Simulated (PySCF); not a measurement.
# GeCl₄: a look at the electrons, part 3 of 4

For GeCl₄, the scripts below see where an electron leaves and enters, compute its lowest excited states, localise its valence orbitals, analyse its density (charges, bond critical points, surface potential) and pull one bond apart with RHF, UHF and CASSCF.

PySCF 2.14.0; Gaussian basis, gas phase.

## Step 8: Density, bond paths and surface potential (TPSS/aug-cc-pvdz)

Input file input.py:

```python
import numpy as np
from pyscf import gto, scf, dft
from pyscf.scf import atom_ks, atom_hf
from scipy.linalg import block_diag

def solve(mol, dm0=None, hcore=None):
    mf = (dft.UKS if mol.spin else dft.RKS)(mol, xc='tpss')
    mf.grids.level = 3
    mf = mf.density_fit(auxbasis='def2-universal-jkfit')
    mf.conv_tol, mf.max_cycle = 1e-8, 80
    if hcore is not None:
        mf.get_hcore = lambda *args: hcore
    mf.kernel(dm0)
    if not mf.converged:
        mf = mf.newton().run(mf.mo_coeff, mf.mo_occ, max_cycle=30)
    assert mf.converged, 'SCF not converged'
    return mf

mol = gto.M(atom='''
Cl     1.22826     0.67457     1.60045
Ge    -0.00022     0.00027     0.00032
Cl     1.22873    -0.67433    -1.60059
Cl    -1.22801    -1.60119     0.67410
Cl    -1.22857     1.60045    -0.67456
''', basis='aug-cc-pvdz', charge=0, spin=0, verbose=4)
mf = solve(mol)
mf.analyze()
# spherically averaged free atoms, for the promolecule
atm = atom_ks.get_atm_nrks(mol, xc='tpss')
pro = block_diag(*[(atm[a[0]][2] * atm[a[0]][3]) @ atm[a[0]][2].T for a in mol._atom])
np.savez('result.npz', e=mf.e_tot, c=mf.mo_coeff, occ=mf.mo_occ, eps=mf.mo_energy, pro=pro, dip=mf.dip_moment(verbose=0), s2=mf.spin_square()[0])
```

Started as:

```
OMP_NUM_THREADS=1 python input.py
```

The program printed:

```text
[ENV] PYSCF_TMPDIR <dir>
[ENV] PYSCF_MAX_MEMORY 1650
[INPUT] verbose = 4
[INPUT] num. atoms = 5
[INPUT] num. electrons = 100
[INPUT] charge = 0
[INPUT] spin (= nelec alpha-beta = 2S) = 0
[INPUT] symmetry False subgroup None
[INPUT] Mole.unit = angstrom
[INPUT] Symbol           X                Y                Z      unit          X                Y                Z       unit  Magmom
[INPUT]  1 Cl     1.228260000000   0.674570000000   1.600450000000 AA    2.321075009758   1.274752551848   3.024412176060 Bohr   0.0
[INPUT]  2 Ge    -0.000220000000   0.000270000000   0.000320000000 AA   -0.000415739747   0.000510226054   0.000604712360 Bohr   0.0
[INPUT]  3 Cl     1.228730000000  -0.674330000000  -1.600590000000 AA    2.321963181037  -1.274299017578  -3.024676737718 Bohr   0.0
[INPUT]  4 Cl    -1.228010000000  -1.601190000000   0.674100000000 AA   -2.320602578227  -3.025810573392   1.273864380569 Bohr   0.0
[INPUT]  5 Cl    -1.228570000000   1.600450000000  -0.674560000000 AA   -2.321660824857   3.024412176060  -1.274733654587 Bohr   0.0

nuclear repulsion = 805.389842354805
number of shells = 41
number of NR pGTOs = 286
number of NR cGTOs = 144
basis = aug-cc-pvdz
ecp = {}

******** <class 'pyscf.df.df_jk.DFRKS'> ********
method = DFRKS
initial guess = minao
damping factor = 0
level_shift factor = 0
DIIS = <class 'pyscf.scf.diis.CDIIS'>
diis_start_cycle = 1
diis_space = 8
diis_damp = 0
SCF conv_tol = 1e-08
SCF conv_tol_grad = None
SCF max_cycles = 80
direct_scf = False
XC library pyscf.dft.libxc version 7.0.0
    S. Lehtola, C. Steigemann, M. J.T. Oliveira, and M. A.L. Marques.,  SoftwareX 7, 1–5 (2018)
XC functionals = tpss
    J. Tao, J. P. Perdew, V. N. Staroverov, and G. E. Scuseria.,  Phys. Rev. Lett. 91, 146401 (2003)
    J. P. Perdew, J. Tao, V. N. Staroverov, and G. E. Scuseria.,  J. Chem. Phys. 120, 6898 (2004)
    J. Tao, J. P. Perdew, V. N. Staroverov, and G. E. Scuseria.,  Phys. Rev. Lett. 91, 146401 (2003)
    J. P. Perdew, J. Tao, V. N. Staroverov, and G. E. Scuseria.,  J. Chem. Phys. 120, 6898 (2004)
radial grids:
    Treutler-Ahlrichs [JCP 102, 346 (1995); DOI:10.1063/1.469408] (M4) radial grids

becke partition: Becke, JCP 88, 2547 (1988); DOI:10.1063/1.454033
pruning grids: <function nwchem_prune at 0x7171a498f600>
grids dens level: 3
symmetrized grids: False
atomic radii adjust function: <function treutler_atomic_radii_adjust at 0x7171a498fba0>
small_rho_cutoff = 0
Set gradient conv threshold to 0.0001
Initial guess from minao.
tot grids = 96160
init E= -3917.94432418099
  HOMO = -0.340980679546649  LUMO = -0.118554176158424  gap/eV = 6.05253
cycle= 1 E= -3917.92810349638  delta_E= 0.0162  |g|= 0.596  |ddm|= 2.05
  HOMO = -0.28864030928424  LUMO = -0.15041141448628  gap/eV = 3.76140
cycle= 2 E= -3917.70609606112  delta_E= 0.222  |g|= 1.07  |ddm|= 1.52
  HOMO = -0.298197498924073  LUMO = -0.115622248428651  gap/eV = 4.96813
cycle= 3 E= -3918.01683805517  delta_E= -0.311  |g|= 0.122  |ddm|= 1.04
  HOMO = -0.309130065738241  LUMO = -0.127664797561604  gap/eV = 4.93792
cycle= 4 E= -3918.02111357106  delta_E= -0.00428  |g|= 0.0218  |ddm|= 0.112
  HOMO = -0.306847087041936  LUMO = -0.125027267120671  gap/eV = 4.94757
cycle= 5 E= -3918.02124894012  delta_E= -0.000135  |g|= 0.00403  |ddm|= 0.0195
  HOMO = -0.307290049215013  LUMO = -0.125410886262447  gap/eV = 4.94918
cycle= 6 E= -3918.02125296808  delta_E= -4.03e-06  |g|= 0.000217  |ddm|= 0.00446
  HOMO = -0.307257207521182  LUMO = -0.12535951635002  gap/eV = 4.94969
cycle= 7 E= -3918.02125298513  delta_E= -1.7e-08  |g|= 4.42e-05  |ddm|= 0.000337
  HOMO = -0.307256021473623  LUMO = -0.125363217990083  gap/eV = 4.94956
cycle= 8 E= -3918.02125298527  delta_E= -1.41e-10  |g|= 3.98e-05  |ddm|= 9.78e-05
  HOMO = -0.307262133459124  LUMO = -0.125365225073317  gap/eV = 4.94967
Extra cycle  E= -3918.02125298425  delta_E= 1.02e-09  |g|= 6.7e-05  |ddm|= 0.000129
converged SCF energy = -3918.02125298425
**** SCF Summaries ****
Total Energy =                       -3918.021252984248804
Nuclear Repulsion Energy =             805.389842354804955
One-electron Energy =                -7040.168058549837951
Two-electron Energy =                 2316.756963210784306
Two-electron Coulomb Energy =         2508.905272899495685
DFT Exchange-Correlation Energy =     -192.148309688711151
HOMO-LUMO gap [eV] =                     4.949666989930747
**** MO energy ****
MO #1   energy= -397.880243798792  occ= 2
MO #2   energy= -101.037743721351  occ= 2
MO #3   energy= -101.037741437653  occ= 2
MO #4   energy= -101.037711085456  occ= 2
MO #5   energy= -101.03763597298   occ= 2
MO #6   energy= -49.4527566041068  occ= 2
MO #7   energy= -43.991599183051   occ= 2
MO #8   energy= -43.991596706943   occ= 2
MO #9   energy= -43.9915958689046  occ= 2
MO #10  energy= -9.27588846915438  occ= 2
MO #11  energy= -9.2758851607812   occ= 2
MO #12  energy= -9.27584612970811  occ= 2
MO #13  energy= -9.27575939254077  occ= 2
MO #14  energy= -7.05479156715736  occ= 2
MO #15  energy= -7.05479042113378  occ= 2
MO #16  energy= -7.05475182808252  occ= 2
MO #17  energy= -7.05466621993506  occ= 2
MO #18  energy= -7.04583849941568  occ= 2
MO #19  energy= -7.0458367444764   occ= 2
MO #20  energy= -7.04583469595456  occ= 2
MO #21  energy= -7.04583358913329  occ= 2
MO #22  energy= -7.04579752650027  occ= 2
MO #23  energy= -7.04579445111382  occ= 2
MO #24  energy= -7.04571209645643  occ= 2
MO #25  energy= -7.04570885770123  occ= 2
MO #26  energy= -6.17462881563753  occ= 2
MO #27  energy= -4.36117332210081  occ= 2
MO #28  energy= -4.36117245556337  occ= 2
MO #29  energy= -4.36117150964696  occ= 2
MO #30  energy= -1.2326247936736   occ= 2
MO #31  energy= -1.23262260078553  occ= 2
MO #32  energy= -1.23261274841685  occ= 2
MO #33  energy= -1.22999064029689  occ= 2
MO #34  energy= -1.22998545261898  occ= 2
MO #35  energy= -0.830822539027833 occ= 2
MO #36  energy= -0.787329719762553 occ= 2
MO #37  energy= -0.787283930994831 occ= 2
MO #38  energy= -0.787166887092256 occ= 2
MO #39  energy= -0.53134354795918  occ= 2
MO #40  energy= -0.409890179154483 occ= 2
MO #41  energy= -0.409861555652266 occ= 2
MO #42  energy= -0.409784989290619 occ= 2
MO #43  energy= -0.334333841870734 occ= 2
MO #44  energy= -0.334323850023374 occ= 2
MO #45  energy= -0.327125466386293 occ= 2
MO #46  energy= -0.327123991350342 occ= 2
MO #47  energy= -0.327116708738171 occ= 2
MO #48  energy= -0.307326201516108 occ= 2
MO #49  energy= -0.30727843907147  occ= 2
MO #50  energy= -0.307262133459124 occ= 2
MO #51  energy= -0.125365225073317 occ= 0
MO #52  energy= -0.0265906548105426 occ= 0
MO #53  energy= -0.0264639888645124 occ= 0
MO #54  energy= -0.0264164496471151 occ= 0
MO #55  energy= -0.00699047285110987 occ= 0
MO #56  energy= 0.0195330842021613 occ= 0
MO #57  energy= 0.0195407833235518 occ= 0
MO #58  energy= 0.0195461218228345 occ= 0
MO #59  energy= 0.0677610872633839 occ= 0
MO #60  energy= 0.0677665109749839 occ= 0
MO #61  energy= 0.0692404646004825 occ= 0
MO #62  energy= 0.069257387954518  occ= 0
MO #63  energy= 0.0692600788528197 occ= 0
MO #64  energy= 0.0881158535425004 occ= 0
MO #65  energy= 0.112431090281263  occ= 0
MO #66  energy= 0.112445413267072  occ= 0
...
pop of  2 Cl 2pz          1.99992
pop of  2 Cl 3px          1.77122
pop of  2 Cl 3py          1.87782
pop of  2 Cl 3pz          1.66495
pop of  2 Cl 4px          0.00249
pop of  2 Cl 4py          0.00215
pop of  2 Cl 4pz          0.00282
pop of  2 Cl 5px          0.00052
pop of  2 Cl 5py          0.00060
pop of  2 Cl 5pz          0.00043
pop of  2 Cl 3dxy         0.00190
pop of  2 Cl 3dyz         0.00297
pop of  2 Cl 3dz^2        0.00352
pop of  2 Cl 3dxz         0.00535
pop of  2 Cl 3dx2-y2      0.00170
pop of  2 Cl 4dxy         0.00040
pop of  2 Cl 4dyz         0.00050
pop of  2 Cl 4dz^2        0.00066
pop of  2 Cl 4dxz         0.00068
pop of  2 Cl 4dx2-y2      0.00030
pop of  3 Cl 1s           2.00000
pop of  3 Cl 2s           1.99981
pop of  3 Cl 3s           1.88298
pop of  3 Cl 4s           0.00258
pop of  3 Cl 5s           0.00059
pop of  3 Cl 2px          1.99993
pop of  3 Cl 2py          1.99992
pop of  3 Cl 2pz          1.99994
pop of  3 Cl 3px          1.77140
pop of  3 Cl 3py          1.66450
pop of  3 Cl 3pz          1.87784
pop of  3 Cl 4px          0.00249
pop of  3 Cl 4py          0.00282
pop of  3 Cl 4pz          0.00215
pop of  3 Cl 5px          0.00052
pop of  3 Cl 5py          0.00043
pop of  3 Cl 5pz          0.00061
pop of  3 Cl 3dxy         0.00536
pop of  3 Cl 3dyz         0.00297
pop of  3 Cl 3dz^2        0.00203
pop of  3 Cl 3dxz         0.00190
pop of  3 Cl 3dx2-y2      0.00320
pop of  3 Cl 4dxy         0.00068
pop of  3 Cl 4dyz         0.00050
pop of  3 Cl 4dz^2        0.00032
pop of  3 Cl 4dxz         0.00040
pop of  3 Cl 4dx2-y2      0.00065
pop of  4 Cl 1s           2.00000
pop of  4 Cl 2s           1.99981
pop of  4 Cl 3s           1.88291
pop of  4 Cl 4s           0.00258
pop of  4 Cl 5s           0.00059
pop of  4 Cl 2px          1.99993
pop of  4 Cl 2py          1.99992
pop of  4 Cl 2pz          1.99994
pop of  4 Cl 3px          1.77117
pop of  4 Cl 3py          1.66487
pop of  4 Cl 3pz          1.87759
pop of  4 Cl 4px          0.00249
pop of  4 Cl 4py          0.00282
pop of  4 Cl 4pz          0.00215
pop of  4 Cl 5px          0.00052
pop of  4 Cl 5py          0.00043
pop of  4 Cl 5pz          0.00061
pop of  4 Cl 3dxy         0.00536
pop of  4 Cl 3dyz         0.00298
pop of  4 Cl 3dz^2        0.00203
pop of  4 Cl 3dxz         0.00190
pop of  4 Cl 3dx2-y2      0.00320
pop of  4 Cl 4dxy         0.00068
pop of  4 Cl 4dyz         0.00050
pop of  4 Cl 4dz^2        0.00032
pop of  4 Cl 4dxz         0.00040
pop of  4 Cl 4dx2-y2      0.00065
 ** Mulliken atomic charges  **
charge of    0Cl =     -0.22631
charge of    1Ge =      0.90611
charge of    2Cl =     -0.22688
charge of    3Cl =     -0.22654
charge of    4Cl =     -0.22637
Dipole moment(X, Y, Z, Debye): -0.00238,  0.00405,  0.00484
Spherically averaged atomic KS for {'Ge', 'Cl'}

******** <class 'pyscf.scf.atom_ks.AtomSphAverageRKS'> ********
method = AtomSphAverageRKS
initial guess = vsap
damping factor = 0
level_shift factor = 0
diis_start_cycle = 1
diis_space = 12
SCF conv_tol = 1e-09
SCF conv_tol_grad = None
SCF max_cycles = 50
direct_scf = True
direct_scf_tol = 1e-13
XC library pyscf.dft.libxc version 7.0.0
    S. Lehtola, C. Steigemann, M. J.T. Oliveira, and M. A.L. Marques.,  SoftwareX 7, 1–5 (2018)
XC functionals = tpss
    J. Tao, J. P. Perdew, V. N. Staroverov, and G. E. Scuseria.,  Phys. Rev. Lett. 91, 146401 (2003)
    J. P. Perdew, J. Tao, V. N. Staroverov, and G. E. Scuseria.,  J. Chem. Phys. 120, 6898 (2004)
    J. Tao, J. P. Perdew, V. N. Staroverov, and G. E. Scuseria.,  Phys. Rev. Lett. 91, 146401 (2003)
    J. P. Perdew, J. Tao, V. N. Staroverov, and G. E. Scuseria.,  J. Chem. Phys. 120, 6898 (2004)
radial grids:
    Treutler-Ahlrichs [JCP 102, 346 (1995); DOI:10.1063/1.469408] (M4) radial grids

becke partition: Becke, JCP 88, 2547 (1988); DOI:10.1063/1.454033
pruning grids: <function nwchem_prune at 0x7171a498f600>
grids dens level: 3
symmetrized grids: False
atomic radii adjust function: <function treutler_atomic_radii_adjust at 0x7171a498fba0>
User specified grid scheme (100, 434)
small_rho_cutoff = 0
Set gradient conv threshold to 3.16228e-05
tot grids = 23744
init E= 345.244729067033
cycle= 1 E= 345.24315524782  delta_E= -0.00157  |g|=    0  |ddm|= 0.135
cycle= 2 E= 345.242829478653  delta_E= -0.000326  |g|=    0  |ddm|= 0.101
cycle= 3 E= 345.242286510068  delta_E= -0.000543  |g|=    0  |ddm|= 0.05
cycle= 4 E= 345.242282789839  delta_E= -3.72e-06  |g|=    0  |ddm|= 0.0106
cycle= 5 E= 345.242276796797  delta_E= -5.99e-06  |g|=    0  |ddm|= 0.00529
cycle= 6 E= 345.242276754804  delta_E= -4.2e-08  |g|=    0  |ddm|= 0.00112
cycle= 7 E= 345.242276687399  delta_E= -6.74e-08  |g|=    0  |ddm|= 0.000561
cycle= 8 E= 345.242276686926  delta_E= -4.73e-10  |g|=    0  |ddm|= 0.000119
Extra cycle  E= 345.242276686632  delta_E= -2.94e-10  |g|=    0  |ddm|= 9.38e-05
Atomic HF for atom  Cl  converged. SCF energy = 345.242276686632

******** <class 'pyscf.scf.atom_ks.AtomSphAverageRKS'> ********
method = AtomSphAverageRKS
initial guess = vsap
damping factor = 0
level_shift factor = 0
diis_start_cycle = 1
diis_space = 12
SCF conv_tol = 1e-09
SCF conv_tol_grad = None
SCF max_cycles = 50
direct_scf = True
direct_scf_tol = 1e-13
XC library pyscf.dft.libxc version 7.0.0
    S. Lehtola, C. Steigemann, M. J.T. Oliveira, and M. A.L. Marques.,  SoftwareX 7, 1–5 (2018)
XC functionals = tpss
    J. Tao, J. P. Perdew, V. N. Staroverov, and G. E. Scuseria.,  Phys. Rev. Lett. 91, 146401 (2003)
    J. P. Perdew, J. Tao, V. N. Staroverov, and G. E. Scuseria.,  J. Chem. Phys. 120, 6898 (2004)
    J. Tao, J. P. Perdew, V. N. Staroverov, and G. E. Scuseria.,  Phys. Rev. Lett. 91, 146401 (2003)
    J. P. Perdew, J. Tao, V. N. Staroverov, and G. E. Scuseria.,  J. Chem. Phys. 120, 6898 (2004)
radial grids:
    Treutler-Ahlrichs [JCP 102, 346 (1995); DOI:10.1063/1.469408] (M4) radial grids

becke partition: Becke, JCP 88, 2547 (1988); DOI:10.1063/1.454033
pruning grids: <function nwchem_prune at 0x7171a498f600>
grids dens level: 3
symmetrized grids: False
atomic radii adjust function: <function treutler_atomic_radii_adjust at 0x7171a498fba0>
User specified grid scheme (100, 434)
small_rho_cutoff = 0
Set gradient conv threshold to 3.16228e-05
tot grids = 22928
init E= -1271.42595684824
cycle= 1 E= -1271.43180478866  delta_E= -0.00585  |g|=    0  |ddm|= 0.25
cycle= 2 E= -1271.43360551682  delta_E= -0.0018  |g|=    0  |ddm|= 0.225
cycle= 3 E= -1271.43559284164  delta_E= -0.00199  |g|=    0  |ddm|= 0.114
cycle= 4 E= -1271.43563059524  delta_E= -3.78e-05  |g|=    0  |ddm|= 0.034
cycle= 5 E= -1271.4356716511  delta_E= -4.11e-05  |g|=    0  |ddm|= 0.0167
cycle= 6 E= -1271.4356723622  delta_E= -7.11e-07  |g|=    0  |ddm|= 0.00457
cycle= 7 E= -1271.43567312975  delta_E= -7.68e-07  |g|=    0  |ddm|= 0.00229
cycle= 8 E= -1271.43567314306  delta_E= -1.33e-08  |g|=    0  |ddm|= 0.000626
cycle= 9 E= -1271.4356731574  delta_E= -1.43e-08  |g|=    0  |ddm|= 0.000313
cycle= 10 E= -1271.43567315765  delta_E= -2.49e-10  |g|=    0  |ddm|= 8.56e-05
Extra cycle  E= -1271.43567315778  delta_E= -1.31e-10  |g|=    0  |ddm|= 6.22e-05
Atomic HF for atom  Ge  converged. SCF energy = -1271.43567315778
```

Run time: 22 s. Hardware: 1 thread of Intel Xeon Platinum 8488C (Sapphire Rapids), shared host; peak memory 0.57 GiB.

## Step 9: What the saved matrices give

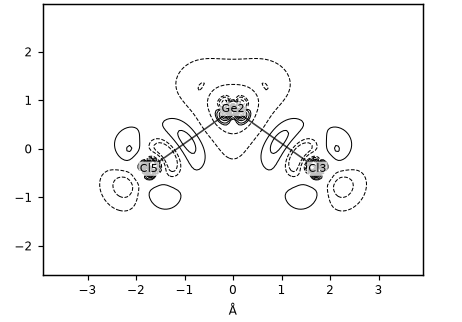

Deformation density (molecule less spherical, spin-averaged free atoms) in the plane of Ge2, Cl3 and Cl5; contours at ±0.05 to ±0.8 e/Å³; solid lines: gain, dashed lines: loss.

Describe the bonding that the map shows.

Ge2–Cl5 and Ge2–Cl3: +0.06 e/Å³ at the bond critical point (bond length 2.13 Å). In all, 1.1 electrons are displaced relative to the promolecule. A small or negative value marks a very polar bond or one between electron-rich atoms, whose free-atom densities already overlap strongly.

Where do the Hirshfeld charges lie?

The highest Hirshfeld charge is on Ge2 (+0.40 e), the lowest on Cl1, Cl3, Cl4 and Cl5 (−0.10 e).

```csv
atom,charge (e)
Cl1,−0.10
Ge2,+0.40
Cl3,−0.10
Cl4,−0.10
Cl5,−0.10
```

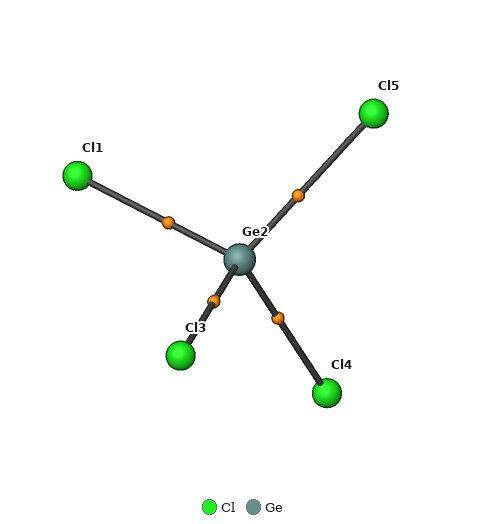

Molecular graph of the electron density (QTAIM): bond paths, bond critical points (orange), ring points (yellow, if any); weak paths are dashed.

How many critical points of each kind are there, and does the count close?

5 nuclei, 4 bond, 0 ring and 0 cage critical points: 5 − 4 + 0 − 0 = 1, as the Poincaré–Hopf relation requires.

Tabulate density, Laplacian, ellipticity and energy density at the bond critical points (atomic units).

```
        bond  length (Å)  ρ (a.u.)  ∇²ρ (a.u.)     ε  H (a.u.)
Cl1–Ge2 (×4)       2.127     0.108       +0.16  0.00    −0.053
```

What kind of interaction is Cl1–Ge2?

Polar or intermediate (positive Laplacian, negative energy density H): ρ = 0.108, ∇²ρ = +0.16, H = −0.053 a.u.

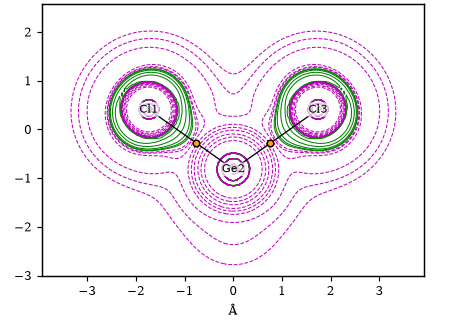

Negative Laplacian of the density (−∇²ρ) in the plane of Cl1, Ge2 and Cl3 (solid green lines positive, dashed magenta lines negative, contours at ±0.02 to ±8 a.u.), with bond paths and bond critical points (dots).

Sort the bonds in the plane by the sign of ∇²ρ at their critical points.

At none is it concentrated. Depleted (∇²ρ > 0): Cl1–Ge2 and Ge2–Cl3 (+0.16 a.u., H = −0.053). A positive Laplacian with clearly negative H marks a bond with a covalent part that is not a plain shared pair: a strongly polar bond, a metal-ligand bond, or a charge-shift bond such as F–F or O–O.

Where along Cl1–Ge2 does the critical point lie?

1.20 Å from Cl1 and 0.93 Å from Ge2.

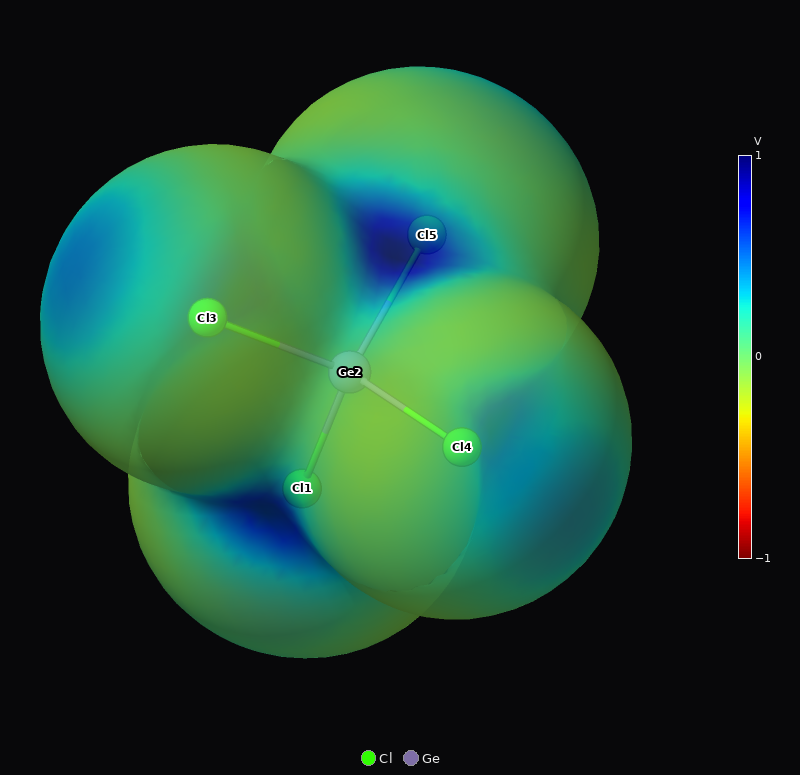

Electrostatic potential on the surface of electron density 0.001 a.u.

Where are the extremes of the potential on the surface?

Highest: 0.99 V, 2.2 Å from Ge2, and at symmetry-equivalent points. Further maxima include 0.46 V, 2.0 Å from Cl5. Lowest: −0.10 V, 2.1 Å from Cl3, and at symmetry-equivalent points.

Does Cl5 carry a σ-hole?

Yes: a local maximum of +0.46 V lies on the extension of the Ge2–Cl5 bond.

[end of part 3 of 4]
